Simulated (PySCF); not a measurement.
**One shape, several levels: CH2O2 (formic acid)**

We compute a comparison of 6 runs (B2PLYP/cc-pVTZ, BHLYP/cc-pVTZ, M06-2X/cc-pVTZ, SVWN5/cc-pVTZ, TPSS/cc-pVTZ, CCSD(T)/cc-pVTZ) of CH2O2 (formic acid). Input form: a Python script.

The results are computed with PySCF 2.14.0.

**Experimental background.**

The thermochemical, structural and electrical data below are compiled values for the gas; the vibrational bands come from ices.

The formation enthalpy from the elements at 298 K is −378.6 kJ/mol [1], and another reference work gives a standard gas-phase value of −378.7 kJ/mol [3]. At 0 K the values are −371.6 kJ/mol [1] and −371.4 kJ/mol [2]. The 0 K pair is the simpler target, but a static atomisation energy must first be lowered by the molecule's zero-point energy, roughly 90 kJ/mol. A compiled atomisation enthalpy of 481.4 kcal/mol [11] rests on an old heat of formation and lies about 4 kcal/mol below the modern 298 K value, so it should not serve as a benchmark.

The proton affinity is 742.0 kJ/mol [7]; the carbonyl oxygen is the favoured site of protonation. The first ionisation energy is 11.33 eV [4], which matches the known adiabatic threshold; a vertical calculation should come out higher.

The dipole moment is 1.41 D [10]. This is the size known for the more stable conformer, whose hydroxyl hydrogen points towards the carbonyl oxygen. The other conformer has a dipole more than twice as large, so the conformer must be checked before comparing.

Rotational spectroscopy gives A = 77512.23 MHz, B = 12055.1 MHz and C = 10416.15 MHz in the A-reduction [6]. A separate ground-state value, A₀ = 2.58548 cm⁻¹ [5], agrees with the first of these to within about 2 MHz.

An older structure, derived from the spectra of several isotopic species, has bond lengths of 1.202 Å for C=O, 1.343 Å for C–O, 1.097 Å for C–H and 0.972 Å for O–H [5]. The angles are 124.9° for O–C=O, 124.1° for H–C=O and 106.3° for C–O–H [5]. Disagreements of a few thousandths of an ångström with a computed equilibrium geometry carry little weight.

The vibrational bands are a guide to assignment rather than a test of free-molecule frequencies. In CO or CO₂ ice containing about 10% HCOOH, infrared transmission shows a C–O stretch at 1154 cm⁻¹, assigned to the monomer and strongest in CO₂ [8]. In a 1:1 ice with water at 15 K, the C–O stretch is placed at 1211 cm⁻¹ [9]. The first is the closer to the free molecule, where this mode lies near 1100 cm⁻¹; hydrogen bonding to water probably accounts for much of the difference.

The same water ice gives the C=O stretch at 1685 cm⁻¹, the C–H stretch at 2932 cm⁻¹ and a C–H bend at 1067 cm⁻¹ [9]. The C=O band overlaps the water bend and lies well below its usual gas-phase position, by roughly 90 cm⁻¹. A further band at 1380 cm⁻¹ is labelled an OH/CH stretch [9], though at that wavenumber it can only be a bending mode.

Sources

[1] a printed reference work, on atmospheric reaction rates and gas-phase formation enthalpies
[2] a printed reference work, on standard thermodynamic properties of substances
[3] a printed reference work, on standard thermodynamic properties of chemical substances
[4] a printed reference work, on gas-phase proton affinities and ionisation energies
[5] a printed reference work, on rotational constants and structures of polyatomic molecules
[6] a printed reference work, on rotational and centrifugal distortion constants of asymmetric rotors
[7] a printed reference work, on gas-phase proton affinities of small molecules
[8] "Infrared spectroscopy of HCOOH in interstellar ice analogues" (2007, arXiv:0705.0002)
[9] "Processing of formic acid-containing ice by heavy and energetic cosmic ray analogues" (2014, arXiv:1411.1991)
[10] a printed reference work, on gas-phase electric dipole moments of small molecules
[11] a printed reference work, on atomization energies and formation heats of organic molecules

The runs below aren't set against these values.

## Step 1: The system as given

CH2O2: 5 atoms, total charge 0, spin state singlet. SMILES: `O=CO`. The shape is that of a PBE0-D4/def2-TZVP optimisation. This is one conformer, not always the lowest.

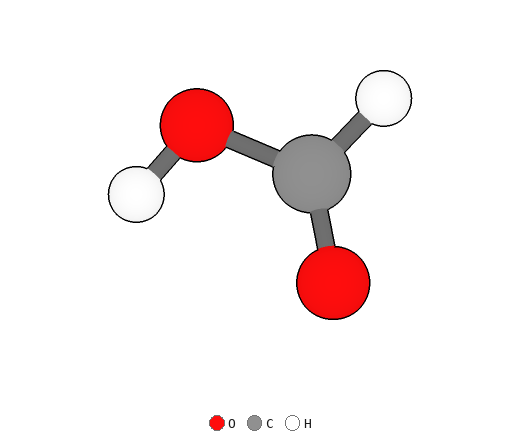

Viewed from a chosen angle; oxygen red, carbon grey, hydrogen white.

## Step 2: A single-point energy at B2PLYP/cc-pVTZ (run 1)

Contents of job.py:

```python
from pyscf import gto, dft, mp

mol = gto.M(
    atom='''
O   -0.387130  -0.425720   1.205310
C   -0.230880  -0.347230   0.024010
O    0.456980   0.613310  -0.598030
H   -0.631770  -1.055030  -0.715060
H    0.792790   1.214660   0.083770
''',
    basis='cc-pvtz',
    verbose=4,
    max_memory=1860,
)

mf = dft.RKS(mol, xc='0.53*HF + 0.47*B88, 0.73*LYP')
mf.conv_tol = 1e-10
mf.grids.level = 5
mf.kernel()
if not mf.converged:
    mf = mf.newton().run(mf.mo_coeff, mf.mo_occ)

pt = mp.MP2(mf, frozen=3).run()
e_tot = mf.e_tot + 0.27 * pt.e_corr
print('PT2 part  %.8f' % (0.27 * pt.e_corr))
print('E(%s) = %.9f' % ('B2PLYP', e_tot))
```

The run is started by

```sh
$ OMP_NUM_THREADS=1 python job.py
```

Log:

```text
PySCF version 2.14.0

[... 77 lines left out ...]
converged SCF energy = -189.505371550199
[... 1 line left out ...]
******** <class 'pyscf.mp.mp2.RMP2'> ********
nocc = 9, nmo = 115
frozen orbitals 3
E(RMP2) = -190.267822873441  E_corr = -0.762451323242129
E(SCS-RMP2) = -190.24865392913  E_corr = -0.7432823789307
E_corr(same-spin) = -0.198068318030602
E_corr(oppo-spin) = -0.564383005211527
PT2 part  -0.20586186
E(B2PLYP) = -189.711233407
```

Wall time 19 s (1 thread of Arm Neoverse V1, shared host); peak memory 0.62 GiB.

## Step 3: A single-point energy at BHLYP/cc-pVTZ (run 2)

Contents of start.xyz:

```xyz
5
CH2O2
O     -0.387130    -0.425720     1.205310
C     -0.230880    -0.347230     0.024010
O      0.456980     0.613310    -0.598030
H     -0.631770    -1.055030    -0.715060
H      0.792790     1.214660     0.083770
```

Contents of calc.py:

```python
# O=CO
from pyscf import gto, dft

system = gto.Mole()
system.atom = 'start.xyz'
system.max_memory = 1860
system.basis = 'cc-pvtz'
system.spin = 0
system.verbose = 3
system.build()

myscf = dft.RKS(system)
myscf.xc = 'bhandhlyp'
myscf.conv_tol = 1e-10
myscf.grids.level = 5
myscf.kernel()
if not myscf.converged:
    myscf = myscf.newton().run(myscf.mo_coeff, myscf.mo_occ)

e_tot = myscf.e_tot
print(f'total energy: {e_tot:.8f} hartree')
```

The run is started by

```sh
$ OMP_NUM_THREADS=1 python calc.py
```

Log:

```text
converged SCF energy = -189.737542612679
total energy: -189.73754261 hartree
```

Run time: 21 s. Hardware: 1 thread of Arm Neoverse V1, shared host; peak memory 0.62 GiB.

## Step 4: A single-point energy at M06-2X/cc-pVTZ (run 3)

Contents of input.py:

```python
from pyscf import gto, dft

system = gto.Mole()
system.atom = '''
O     -0.387130    -0.425720     1.205310
C     -0.230880    -0.347230     0.024010
O      0.456980     0.613310    -0.598030
H     -0.631770    -1.055030    -0.715060
H      0.792790     1.214660     0.083770
'''
system.basis = 'cc-pvtz'
system.charge = 0
system.verbose = 4
system.max_memory = 1860
system.build()

myscf = dft.RKS(system)
myscf.xc = 'm06-2x'
myscf.conv_tol = 1e-10
myscf.grids.level = 5
myscf.kernel()
if not myscf.converged:
    myscf = myscf.newton().run(myscf.mo_coeff, myscf.mo_occ)

energy = myscf.e_tot
print('E(%s) = %.9f' % ('M06-2X', energy))
```

The run is started by

```sh
$ OMP_NUM_THREADS=1 python input.py
```

Log:

```text
PySCF version 2.14.0

[... 76 lines left out ...]
converged SCF energy = -189.765771595841
E(M06-2X) = -189.765771596
```

Run time: 41 s. Hardware: 1 thread of Arm Neoverse V1, shared host; peak memory 0.67 GiB.

Runs 4 to 5 aren't shown in full; the table further down has their settings and results.

## Step 5: A single-point energy at CCSD(T)/cc-pVTZ (run 6)

Contents of geometry.xyz:

```xyz
5

O     -0.387130    -0.425720     1.205310
C     -0.230880    -0.347230     0.024010
O      0.456980     0.613310    -0.598030
H     -0.631770    -1.055030    -0.715060
H      0.792790     1.214660     0.083770
```

Contents of calc.py:

```python
from pyscf import gto, cc

molecule = gto.M(
    atom='geometry.xyz',
    basis='cc-pvtz',
    max_memory=1860,
    charge=0,
    verbose=3,
)

mf = molecule.RHF()
mf.conv_tol = 1e-10
mf.kernel()
if not mf.converged:
    mf = mf.newton().run(mf.mo_coeff, mf.mo_occ)

mycc = cc.CCSD(mf, frozen=3)
mycc.kernel()
e_t = mycc.ccsd_t()
e_tot = mycc.e_tot + e_t
print('Final energy', e_tot)
```

The run is started by

```sh
$ OMP_NUM_THREADS=1 python calc.py
```

Log:

```text
converged SCF energy = -188.84183963733
E(CCSD) = -189.4756374853331  E_corr = -0.6337978480032257
CCSD(T) correction = -0.0260354533845565
Final energy -189.50167293871763
```

It took 86 s on 1 thread of Arm Neoverse V1, shared host; peak memory 1.7 GiB.

## Step 6: All runs side by side

```csv
run,level,frozen core orbitals,integration grid,energy (Eh),dipole moment (D) of the reference,HOMO energy (eV),LUMO energy (eV),wall time
1,B2PLYP/cc-pVTZ,3,5,-189.711233,1.59,-10.12,1.66,19 s
2,BHLYP/cc-pVTZ,–,5,-189.737543,1.59,-10.15,1.28,21 s
3,M06-2X/cc-pVTZ,–,5,-189.765772,1.54,-10.24,1.12,41 s
4,SVWN5/cc-pVTZ,–,5,-188.419534,1.52,-6.95,-1.47,12 s
5,TPSS/cc-pVTZ,–,5,-189.860160,1.51,-6.85,-0.99,40 s
6,CCSD(T)/cc-pVTZ,3,–,-189.501673,1.70,-12.83,4.01,86 s
```

## Step 7: Summary of results

```
                                          quantity          value
                               run 6: total energy  -189.50167 Eh
       run 6: dipole moment (Hartree–Fock density)         1.70 D
        run 6: HOMO energy (Hartree–Fock orbitals)      -12.83 eV
        run 6: LUMO energy (Hartree–Fock orbitals)        4.01 eV
      run 6: HOMO–LUMO gap (Hartree–Fock orbitals)       16.84 eV
run 6: correlation energy (3 core orbitals frozen)     -659.8 mEh
                             run 6: (T) correction     -26.04 mEh
                              run 6: T1 diagnostic          0.016
```

In words: Over runs 1, 2, 3, 4, 5 the dipole moment (its size) runs from 1.51 D (TPSS/cc-pVTZ) to 1.59 D (B2PLYP/cc-pVTZ). A double hybrid's value is that of its SCF part. Over runs 1, 2, 3, 4, 5 the HOMO–LUMO gap runs from 5.48 eV (SVWN5/cc-pVTZ) to 11.78 eV (B2PLYP/cc-pVTZ). Totals of different functionals can't be ranked against each other. All runs together took 3.6 min, the longest 86 s.
